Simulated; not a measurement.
**CuAu: a listed cell, distorted in several ways**

A set of self-consistent runs on CuAu under moves of single atoms, random distortions, further strains and shifts, distortions that keep the symmetry, other functionals, to map its energy surface near the listed cell.

Method: DFT PBE, scalar-relativistic, plane waves, PAW.

1 further run of the same task is left out (set aside as unsound or not needed).

**Experimental background.**

Q: What is the formation enthalpy?
A: An old compiled value for the L1$_0$ crystal is $-8.4$ kJ per gram-atom [1]. Another compilation gives $-4.46$ kcal/mol at 298.15 K [2], about $-9.3$ kJ per gram-atom if the mole is one AuCu unit. AuCu varies in composition and degree of order, so neither is a fine test.

Q: What is the unit cell?
A: The compiled face-centred-type cell has $a = 0.3966$ nm and $c = 0.3673$ nm [4]; the standard primitive $P4/mmm$ cell has $a/\sqrt{2}$ and the same $c$. The table's remark of 773 K [4] cannot be the temperature of an equilibrium measurement, since the alloy is then cubic and disordered. Thermal expansion and zero-point motion make a room-temperature cell larger than a static one, by roughly 0.4% in mean length.

Q: Where does order set in?
A: At 410 °C, by a compiled value [3]. On cooling, the long-period phase AuCu II forms first, and L1$_0$ is stable only somewhat lower.

Q: How much heat does ordering release?
A: One compilation gives the total as $-0.950$ kcal per gram-atom in its table and $-0.93$ in its text, of which $-0.39$ is latent heat at 683.15 K [3]. Short-range order in the disordered alloy makes the measured total smaller in magnitude than the energy between random and perfectly ordered crystals.

Sources

[1] a printed reference work, on formation enthalpies of intermetallic phases
[2] a printed reference work, on standard thermochemical properties of inorganic substances
[3] a printed reference work, on ordering energies of intermetallic compounds and solid solutions
[4] a printed reference work, on structure and mechanical properties of gold alloys

This is context; the session makes no direct comparison.

## (1) The structure to begin with

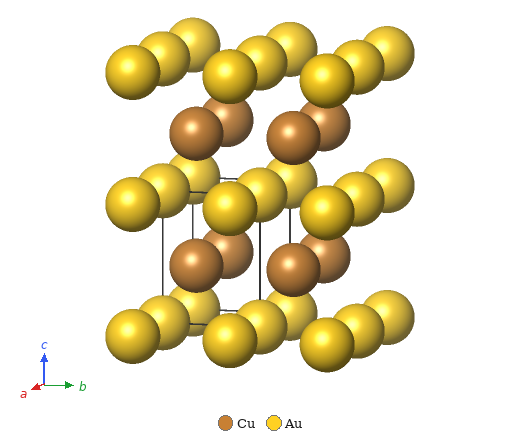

The starting structure, seen slightly off an axis (copper orange, gold amber). 2×2×2 cells are drawn. Atoms on the faces are drawn again on the opposite ones.

Coordinates:

```xyz
2
Lattice="2.8000 0.0000 0.0000 0.0000 2.8000 0.0000 0.0000 0.0000 3.6700" Properties=species:S:1:pos:R:3 pbc="T T T"
Cu    1.4000    1.4000    1.8350
Au    0.0000    0.0000    0.0000
```

The structure comes from the Crystallography Open Database.

## (2) A change within the space group

What differs from the listed cell: strain xx, yy, zz, yz, xz, xy = -5.8, -5.8, +0.2, +0.0, +0.0, +0.0 %.

Contents of input.yaml:

```yaml
crystal:
  lattice:
    - [2.637936, 0.0, 0.0]
    - [0.0, 2.637936, 0.0]
    - [0.0, 0.0, 3.6777804]
  atoms:
    - { symbol: Cu, position: [0.5, 0.5, 0.5] }
    - { symbol: Au, position: [0.0, 0.0, 0.0] }
basis:
  ecutwfc: 420
kpoints:
  mp_grid: { grid: [16, 16, 12] }
hamiltonian:
  xc: pbe
scf:
  occupations: { method: gaussian, width: 0.1 }
output:
  forces: true
  stress: true
  eigenvalues: true
  populations: true
```

The program printed, cut to the lines that bear on the results:

```text
Warning: RAYON_NUM_THREADS=1 ignored (pool sized by the plan → 1); use --threads N
[...]
Pseudopotentials: kind: paw
Pseudopotential: Cu, paw, valence charge 19, recommended cutoff 420 eV (normal), Cu.paw
Pseudopotential: Au, paw, valence charge 19, recommended cutoff 420 eV (normal), Au.paw
Functional definition: PBE
[...]
Crystal: 2 atoms, lattice volume = 25.593 Å³
Basis set: ecut = 420 eV, 505 PW (Γ), exchange–correlation on 36×36×50 points (8 copies of the dense FFT grid, shifted against one another)
Bands: 23, of which v1, the nominal top of the filled ones, is band 19 counted from 1 (18 counted from 0)
Symmetry: 16 space group operations
Space group: P4/mmm (ITA 123), of the structure as read, at distance tolerance 2.9e-5 Å
k-points: 315 of 3072
[...]
SCF iter   1: F=—  HF=-19774.166214 eV  |F-HF|=—  |Δ(HF+E_count)|=         —  Δρ=1.81e-3  dr2=1.91e-4  ethr=1.77e-3  ⟨swp⟩=4.9  Hψ=27089  notcnv=0
[...]
SCF iter   6: F=-19774.166830 eV  HF=-19774.166830 eV  |F-HF|=8.26e-10  |Δ(HF+E_count)|=   2.38e-9  Δρ=4.10e-6  dr2=2.50e-9  ethr=3.12e-11  ⟨swp⟩=2.4  Hψ=24950  notcnv=0
[...]
SCF converged after 6 iterations
Free energy (F): -19774.166830 eV
[...]
E sigma→0 (E₀):  -19774.165607 eV
Entropy (-TS):   -0.002447 eV (-1.223 meV/atom)
Fermi energy:    22.490230 eV
[...]
--- Forces (eV/Å), atoms counted from 1 ---
  atom   1  Cu     0.00000000     0.00000000     0.00000000
  atom   2  Au    -0.00000000     0.00000000     0.00000000
[...]
--- Stress (GPa, compression-positive) ---
       38.588609       0.000000       0.000000
        0.000000      38.588609       0.000000
        0.000000       0.000000      30.283162
  P = ⅓ Tr σ = 35.8201 GPa (358.201 kbar)
--- Band table (eV; the first three rows and the last of 315) ---
  k-point 0: bands = ["-90.1529", "-83.9293", "-47.5535", "-47.5188", "-47.5188", "-35.3633", "-35.2460", "-35.2460", "11.3297", "14.5324", "14.7616", "17.9412", "17.9412", "18.9895", "19.4351", "19.8860", "20.6285", "20.9005", "20.9005", "23.4364", "30.5060", "33.8262", "33.8262"]
[...]
--- Löwdin populations: 2 sites ---
  site symbol       q [e]
     0     Cu     18.8111
     1     Au     18.8225
  spilling = 0.009644 (of n_electrons = 38.000000)
```

Wall time 4.4 s (1 thread of an x86-64 CPU, shared host); peak memory 0.45 GiB.

Site by site:

```csv
atom,Löwdin electrons
Cu1,18.81
Au2,18.82
```

The Löwdin counts miss 0.37 of the 38 electrons, which the atomic orbitals do not span, so they are no charges.

## (3) A distortion that keeps the symmetry

Against the listed cell: strain xx, yy, zz, yz, xz, xy = -3.7, -3.7, +2.3, +0.0, +0.0, +0.0 %.

Edit input.yaml of step 2 so:

```diff
@@ -2,5 +2,5 @@
   lattice:
-    - [2.637936, 0.0, 0.0]
-    - [0.0, 2.637936, 0.0]
-    - [0.0, 0.0, 3.6777804]
+    - [2.696708, 0.0, 0.0]
+    - [0.0, 2.696708, 0.0]
+    - [0.0, 0.0, 3.7548137]
   atoms:
@@ -11,3 +11,3 @@
 kpoints:
-  mp_grid: { grid: [16, 16, 12] }
+  mp_grid: { grid: [14, 14, 10] }
 hamiltonian:
```

The program printed, cut to the lines that bear on the results:

```text
Warning: RAYON_NUM_THREADS=1 ignored (pool sized by the plan → 1); use --threads N
[...]
Pseudopotentials: kind: paw
Pseudopotential: Cu, paw, valence charge 19, recommended cutoff 420 eV (normal), Cu.paw
Pseudopotential: Au, paw, valence charge 19, recommended cutoff 420 eV (normal), Au.paw
Functional definition: PBE
[...]
Crystal: 2 atoms, lattice volume = 27.306 Å³
Basis set: ecut = 420 eV, 529 PW (Γ), exchange–correlation on 40×40×54 points (8 copies of the dense FFT grid, shifted against one another)
Bands: 23, of which v1, the nominal top of the filled ones, is band 19 counted from 1 (18 counted from 0)
Symmetry: 16 space group operations
Space group: P4/mmm (ITA 123), of the structure as read, at distance tolerance 3.0e-5 Å
k-points: 216 of 1960
[...]
SCF iter   1: F=—  HF=-19774.446432 eV  |F-HF|=—  |Δ(HF+E_count)|=         —  Δρ=1.74e-3  dr2=1.83e-4  ethr=1.77e-3  ⟨swp⟩=5.0  Hψ=18577  notcnv=0
[...]
SCF iter   6: F=-19774.447116 eV  HF=-19774.447116 eV  |F-HF|=6.31e-8  |Δ(HF+E_count)|=   1.43e-8  Δρ=1.60e-5  dr2=8.20e-8  ethr=2.63e-10  ⟨swp⟩=4.4  Hψ=15974  notcnv=0
[...]
SCF converged after 6 iterations
Free energy (F): -19774.447116 eV
[...]
E sigma→0 (E₀):  -19774.445364 eV
Entropy (-TS):   -0.003503 eV (-1.751 meV/atom)
Fermi energy:    20.707473 eV
[...]
--- Forces (eV/Å), atoms counted from 1 ---
  atom   1  Cu     0.00000000    -0.00000000     0.00000000
  atom   2  Au    -0.00000000     0.00000000     0.00000000
[...]
--- Stress (GPa, compression-positive) ---
       19.766500       0.000000       0.000000
        0.000000      19.766500       0.000000
        0.000000       0.000000      14.391492
  P = ⅓ Tr σ = 17.9748 GPa (179.748 kbar)
--- Band table (eV; the first three rows and the last of 216) ---
[... band rows left out ...]
[...]
--- Löwdin populations: 2 sites ---
  site symbol       q [e]
     0     Cu     18.8090
     1     Au     18.8357
  spilling = 0.009352 (of n_electrons = 38.000000)
```

It took 3.4 s on 1 thread of an x86-64 CPU, shared host; peak memory 0.42 GiB.

Per atom:

```
atom  Löwdin electrons
 Cu1             18.81
 Au2             18.84
```

The Löwdin counts miss 0.36 of the 38 electrons, which the atomic orbitals do not span, so they are no charges.

## (4) Random moves and strain, cell strained

The change: strain xx, yy, zz, yz, xz, xy = +0.8, -3.1, -4.3, +0.7, -1.5, +0.2 %; atoms moved by 0.06 Å root mean square, at most 0.06 Å.

Contents of input.yaml:

```yaml
crystal:
  lattice:
    - [2.822484, 0.004648, -0.043344]
    - [0.004648, 2.712864, 0.019152]
    - [-0.0568116, 0.0251028, 3.5128873]
  atoms:
    - { symbol: Cu, position: [0.4869714286, 0.5170071429, 0.4996621253] }
    - { symbol: Au, position: [0.0130285714, -0.0170071429, 0.0003378747] }
basis:
  ecutwfc: 420
kpoints:
  mp_grid: { grid: [14, 14, 10] }
hamiltonian:
  xc: pbe
scf:
  occupations: { method: gaussian, width: 0.1 }
output:
  forces: true
  stress: true
  eigenvalues: true
```

The program printed, cut to the lines that bear on the results:

```text
Warning: RAYON_NUM_THREADS=1 ignored (pool sized by the plan → 1); use --threads N
[...]
Pseudopotentials: kind: paw
Pseudopotential: Cu, paw, valence charge 19, recommended cutoff 420 eV (normal), Cu.paw
Pseudopotential: Au, paw, valence charge 19, recommended cutoff 420 eV (normal), Au.paw
Functional definition: PBE
[...]
Crystal: 2 atoms, lattice volume = 26.890 Å³
Basis set: ecut = 420 eV, 537 PW (Γ), exchange–correlation on 40×40×48 points (8 copies of the dense FFT grid, shifted against one another)
Bands: 23, of which v1, the nominal top of the filled ones, is band 19 counted from 1 (18 counted from 0)
Symmetry: 1 space group operations
Space group: P1 (ITA 1), of the structure as read, at distance tolerance 3.0e-5 Å
k-points: 984 of 1960 (time reversal used)
[...]
SCF iter   1: F=—  HF=-19774.368535 eV  |F-HF|=—  |Δ(HF+E_count)|=         —  Δρ=2.13e-3  dr2=6.01e-4  ethr=1.77e-3  ⟨swp⟩=5.0  Hψ=84511  notcnv=0
[...]
SCF iter   6: F=-19774.369046 eV  HF=-19774.369046 eV  |F-HF|=6.66e-9  |Δ(HF+E_count)|=   1.85e-8  Δρ=6.33e-6  dr2=7.93e-9  ethr=2.63e-10  ⟨swp⟩=4.3  Hψ=75131  notcnv=0
[...]
SCF converged after 6 iterations
Free energy (F): -19774.369046 eV
[...]
E sigma→0 (E₀):  -19774.367514 eV
Entropy (-TS):   -0.003063 eV (-1.532 meV/atom)
Fermi energy:    21.107444 eV
[...]
--- Forces (eV/Å), atoms counted from 1 ---
  atom   1  Cu     0.46265310    -0.50828182     0.15363192
  atom   2  Au    -0.46256757     0.50821724    -0.15363256
[...]
--- Stress (GPa, compression-positive) ---
       19.866216      -1.131596       3.596566
       -1.131596      23.927869      -1.607198
        3.596565      -1.607198      22.460405
  P = ⅓ Tr σ = 22.0848 GPa (220.848 kbar)
--- Band table (eV; the first three rows and the last of 984) ---
  k-point 0: bands = ["-91.4409", "-85.0744", "-48.8449", "-48.8137", "-48.8101", "-36.5073", "-36.4385", "-36.4354", "10.4932", "13.7887", "14.0059", "16.4155", "16.7631", "17.7696", "18.0026", "18.8175", "19.2448", "19.4911", "19.5947", "23.5471", "30.2213", "30.4938", "31.8403"]
[...]
```

Wall time 16 s (1 thread of an x86-64 CPU, shared host); peak memory 0.86 GiB.

## (5) Random moves and strain, cell strained

The change: strain xx, yy, zz, yz, xz, xy = -3.2, -3.4, -0.6, -1.4, +1.1, +3.0 %; atoms moved by 0.06 Å root mean square, at most 0.06 Å.

Contents of input.yaml:

```yaml
crystal:
  lattice:
    - [2.709952, 0.084, 0.030716]
    - [0.084, 2.705892, -0.039396]
    - [0.0402599, -0.0516369, 3.6482002]
  atoms:
    - { symbol: Cu, position: [0.5152607143, 0.4939642857, 0.4894850136] }
    - { symbol: Au, position: [-0.0152607143, 0.0060357143, 0.0105149864] }
basis:
  ecutwfc: 420
kpoints:
  mp_grid: { grid: [14, 14, 10] }
hamiltonian:
  xc: pbe
scf:
  occupations: { method: gaussian, width: 0.1 }
output:
  forces: true
  stress: true
  eigenvalues: true
```

The program printed, cut to the lines that bear on the results:

```text
Warning: RAYON_NUM_THREADS=1 ignored (pool sized by the plan → 1); use --threads N
[...]
Pseudopotentials: kind: paw
Pseudopotential: Cu, paw, valence charge 19, recommended cutoff 420 eV (normal), Cu.paw
Pseudopotential: Au, paw, valence charge 19, recommended cutoff 420 eV (normal), Au.paw
Functional definition: PBE
[...]
Crystal: 2 atoms, lattice volume = 26.717 Å³
Basis set: ecut = 420 eV, 521 PW (Γ), exchange–correlation on 40×40×50 points (8 copies of the dense FFT grid, shifted against one another)
Bands: 23, of which v1, the nominal top of the filled ones, is band 19 counted from 1 (18 counted from 0)
Symmetry: 1 space group operations
Space group: P1 (ITA 1), of the structure as read, at distance tolerance 3.0e-5 Å
k-points: 984 of 1960 (time reversal used)
[...]
SCF iter   1: F=—  HF=-19774.299483 eV  |F-HF|=—  |Δ(HF+E_count)|=         —  Δρ=2.14e-3  dr2=3.04e-4  ethr=1.77e-3  ⟨swp⟩=5.0  Hψ=84663  notcnv=0
[...]
SCF iter   7: F=-19774.300122 eV  HF=-19774.300122 eV  |F-HF|=2.63e-9  |Δ(HF+E_count)|=   2.13e-8  Δρ=1.87e-6  dr2=1.51e-9  ethr=2.63e-10  ⟨swp⟩=3.9  Hψ=68426  notcnv=0
[...]
SCF converged after 7 iterations
Free energy (F): -19774.300122 eV
[...]
E sigma→0 (E₀):  -19774.298515 eV
Entropy (-TS):   -0.003214 eV (-1.607 meV/atom)
Fermi energy:    21.283224 eV
[...]
--- Forces (eV/Å), atoms counted from 1 ---
  atom   1  Cu    -0.53170926     0.34858625     0.97047837
  atom   2  Au     0.53171050    -0.34858661    -0.97048181
[...]
--- Stress (GPa, compression-positive) ---
       24.761074      -3.281377      -4.515485
       -3.281377      25.520826       4.389116
       -4.515485       4.389116      23.610890
  P = ⅓ Tr σ = 24.6309 GPa (246.309 kbar)
--- Band table (eV; the first three rows and the last of 984) ---
  k-point 0: bands = ["-91.2437", "-84.9619", "-48.6510", "-48.6174", "-48.6051", "-36.3949", "-36.3144", "-36.2964", "10.5834", "13.8338", "13.9920", "16.5619", "17.0648", "18.0571", "18.0850", "18.9308", "19.4242", "19.5331", "19.9112", "22.8494", "29.5247", "31.9907", "32.0950"]
[...]
```

Wall time 20 s (1 thread of an x86-64 CPU, shared host); peak memory 0.86 GiB.

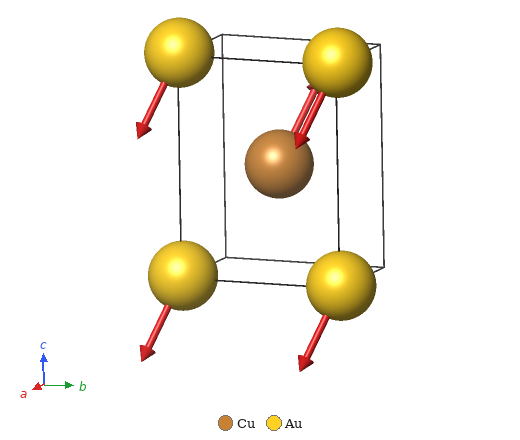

The distorted cell with the forces as red arrows; the longest stands for 1.16 eV/Å.

## (6) Functional and cell changed: r2SCAN

Against the listed cell: strain xx, yy, zz, yz, xz, xy = +1.8, +1.8, +1.8, +0.0, +0.0, +0.0 %.

Contents of input.yaml:

```yaml
crystal:
  lattice:
    - [2.84984, 0.0, 0.0]
    - [0.0, 2.84984, 0.0]
    - [0.0, 0.0, 3.735326]
  atoms:
    - { symbol: Cu, position: [0.5, 0.5, 0.5] }
    - { symbol: Au, position: [0.0, 0.0, 0.0] }
basis:
  ecutwfc: 500
kpoints:
  mp_grid: { grid: [16, 16, 12] }
hamiltonian:
  xc: r2scan
scf:
  occupations: { method: gaussian, width: 0.1 }
output:
  forces: true
  stress: true
  eigenvalues: true
```

The program printed, cut to the lines that bear on the results:

```text
Warning: RAYON_NUM_THREADS=1 ignored (pool sized by the plan → 1); use --threads N
[...]
Pseudopotentials: kind: paw
Pseudopotential: Cu, paw, valence charge 19, recommended cutoff 500 eV (meta_gga), Cu.paw
Pseudopotential: Au, paw, valence charge 19, recommended cutoff 500 eV (meta_gga), Au.paw
Functional definition: r2SCAN
[...]
Crystal: 2 atoms, lattice volume = 30.337 Å³
Basis set: ecut = 500 eV, 773 PW (Γ), exchange–correlation on 96×96×120 points (64 copies of the dense FFT grid, shifted against one another)
Bands: 23, of which v1, the nominal top of the filled ones, is band 19 counted from 1 (18 counted from 0)
Symmetry: 16 space group operations
Space group: P4/mmm (ITA 123), of the structure as read, at distance tolerance 3.1e-5 Å
k-points: 315 of 3072
[...]
SCF iter   1: F=—  HF=-19794.856412 eV  |F-HF|=—  |Δ(HF+E_count)|=         —  Δρ=3.06e-2  dr2=1.72e-1  dr2_τ=6.45e-3  ethr=1.77e-3  ⟨swp⟩=5.0  Hψ=27118  notcnv=0
[...]
SCF iter   9: F=-19794.829070 eV  HF=-19794.829070 eV  |F-HF|=4.43e-9  |Δ(HF+E_count)|=   1.41e-7  Δρ=6.64e-6  dr2=1.96e-8  dr2_τ=6.89e-10  ethr=2.63e-10  ⟨swp⟩=5.5  Hψ=30016  notcnv=0
[...]
SCF converged after 9 iterations
Free energy (F): -19794.829070 eV
[...]
E sigma→0 (E₀):  -19794.827453 eV
Entropy (-TS):   -0.003234 eV (-1.617 meV/atom)
Fermi energy:    17.857232 eV
[...]
--- Forces (eV/Å), atoms counted from 1 ---
  atom   1  Cu     0.00000000     0.00000000     0.00000000
  atom   2  Au     0.00000000     0.00000000     0.00000000
[...]
--- Stress (GPa, compression-positive) ---
       -5.386135       0.000000       0.000000
        0.000000      -5.386135       0.000000
        0.000000       0.000000      -6.815506
  P = ⅓ Tr σ = -5.8626 GPa (-58.626 kbar)
--- Band table (eV; the first three rows and the last of 315) ---
[... band rows left out ...]
[...]
```

It took 11 s on 1 thread of an x86-64 CPU, shared host; peak memory 0.61 GiB.

## (7) Another functional, on a distorted cell: r2SCAN

What differs from the listed cell: strain xx, yy, zz, yz, xz, xy = +3.9, +3.9, +3.9, +0.0, +0.0, +0.0 %.

Edit input.yaml of step 6 so:

```diff
@@ -2,5 +2,5 @@
   lattice:
-    - [2.84984, 0.0, 0.0]
-    - [0.0, 2.84984, 0.0]
-    - [0.0, 0.0, 3.735326]
+    - [2.909564, 0.0, 0.0]
+    - [0.0, 2.909564, 0.0]
+    - [0.0, 0.0, 3.8136071]
   atoms:
@@ -20 +20,2 @@
   eigenvalues: true
+  populations: true
```

The program printed, cut to the lines that bear on the results:

```text
Warning: RAYON_NUM_THREADS=1 ignored (pool sized by the plan → 1); use --threads N
[...]
Pseudopotentials: kind: paw
Pseudopotential: Cu, paw, valence charge 19, recommended cutoff 500 eV (meta_gga), Cu.paw
Pseudopotential: Au, paw, valence charge 19, recommended cutoff 500 eV (meta_gga), Au.paw
Functional definition: r2SCAN
[...]
Crystal: 2 atoms, lattice volume = 32.284 Å³
Basis set: ecut = 500 eV, 821 PW (Γ), exchange–correlation on 96×96×120 points (64 copies of the dense FFT grid, shifted against one another)
Bands: 23, of which v1, the nominal top of the filled ones, is band 19 counted from 1 (18 counted from 0)
Symmetry: 16 space group operations
Space group: P4/mmm (ITA 123), of the structure as read, at distance tolerance 3.2e-5 Å
k-points: 315 of 3072
[...]
SCF iter   1: F=—  HF=-19794.744942 eV  |F-HF|=—  |Δ(HF+E_count)|=         —  Δρ=3.05e-2  dr2=1.86e-1  dr2_τ=5.85e-3  ethr=1.77e-3  ⟨swp⟩=5.1  Hψ=27164  notcnv=0
[...]
SCF iter   9: F=-19794.715688 eV  HF=-19794.715688 eV  |F-HF|=6.96e-9  |Δ(HF+E_count)|=   1.53e-7  Δρ=6.69e-6  dr2=2.21e-8  dr2_τ=6.39e-10  ethr=2.63e-10  ⟨swp⟩=5.6  Hψ=30144  notcnv=0
[...]
SCF converged after 9 iterations
Free energy (F): -19794.715688 eV
[...]
E sigma→0 (E₀):  -19794.714105 eV
Entropy (-TS):   -0.003165 eV (-1.582 meV/atom)
Fermi energy:    16.413910 eV
[...]
--- Forces (eV/Å), atoms counted from 1 ---
  atom   1  Cu     0.00000000     0.00000000     0.00000000
  atom   2  Au    -0.00000000     0.00000000     0.00000000
[...]
--- Stress (GPa, compression-positive) ---
      -11.947885       0.000000       0.000000
        0.000000     -11.947885       0.000000
        0.000000       0.000000     -13.008388
  P = ⅓ Tr σ = -12.3014 GPa (-123.014 kbar)
--- Band table (eV; the first three rows and the last of 315) ---
[... band rows left out ...]
[...]
--- Löwdin populations: 2 sites ---
  site symbol       q [e]
     0     Cu     18.7807
     1     Au     18.9271
  spilling = 0.007689 (of n_electrons = 38.000000)
```

It took 13 s on 1 thread of an x86-64 CPU, shared host; peak memory 0.6 GiB.

Site by site:

```csv
atom,Löwdin electrons
Cu1,18.78
Au2,18.93
```

The Löwdin counts miss 0.29 of the 38 electrons, which the atomic orbitals do not span, so they are no charges.

[end of part 1 of 2]
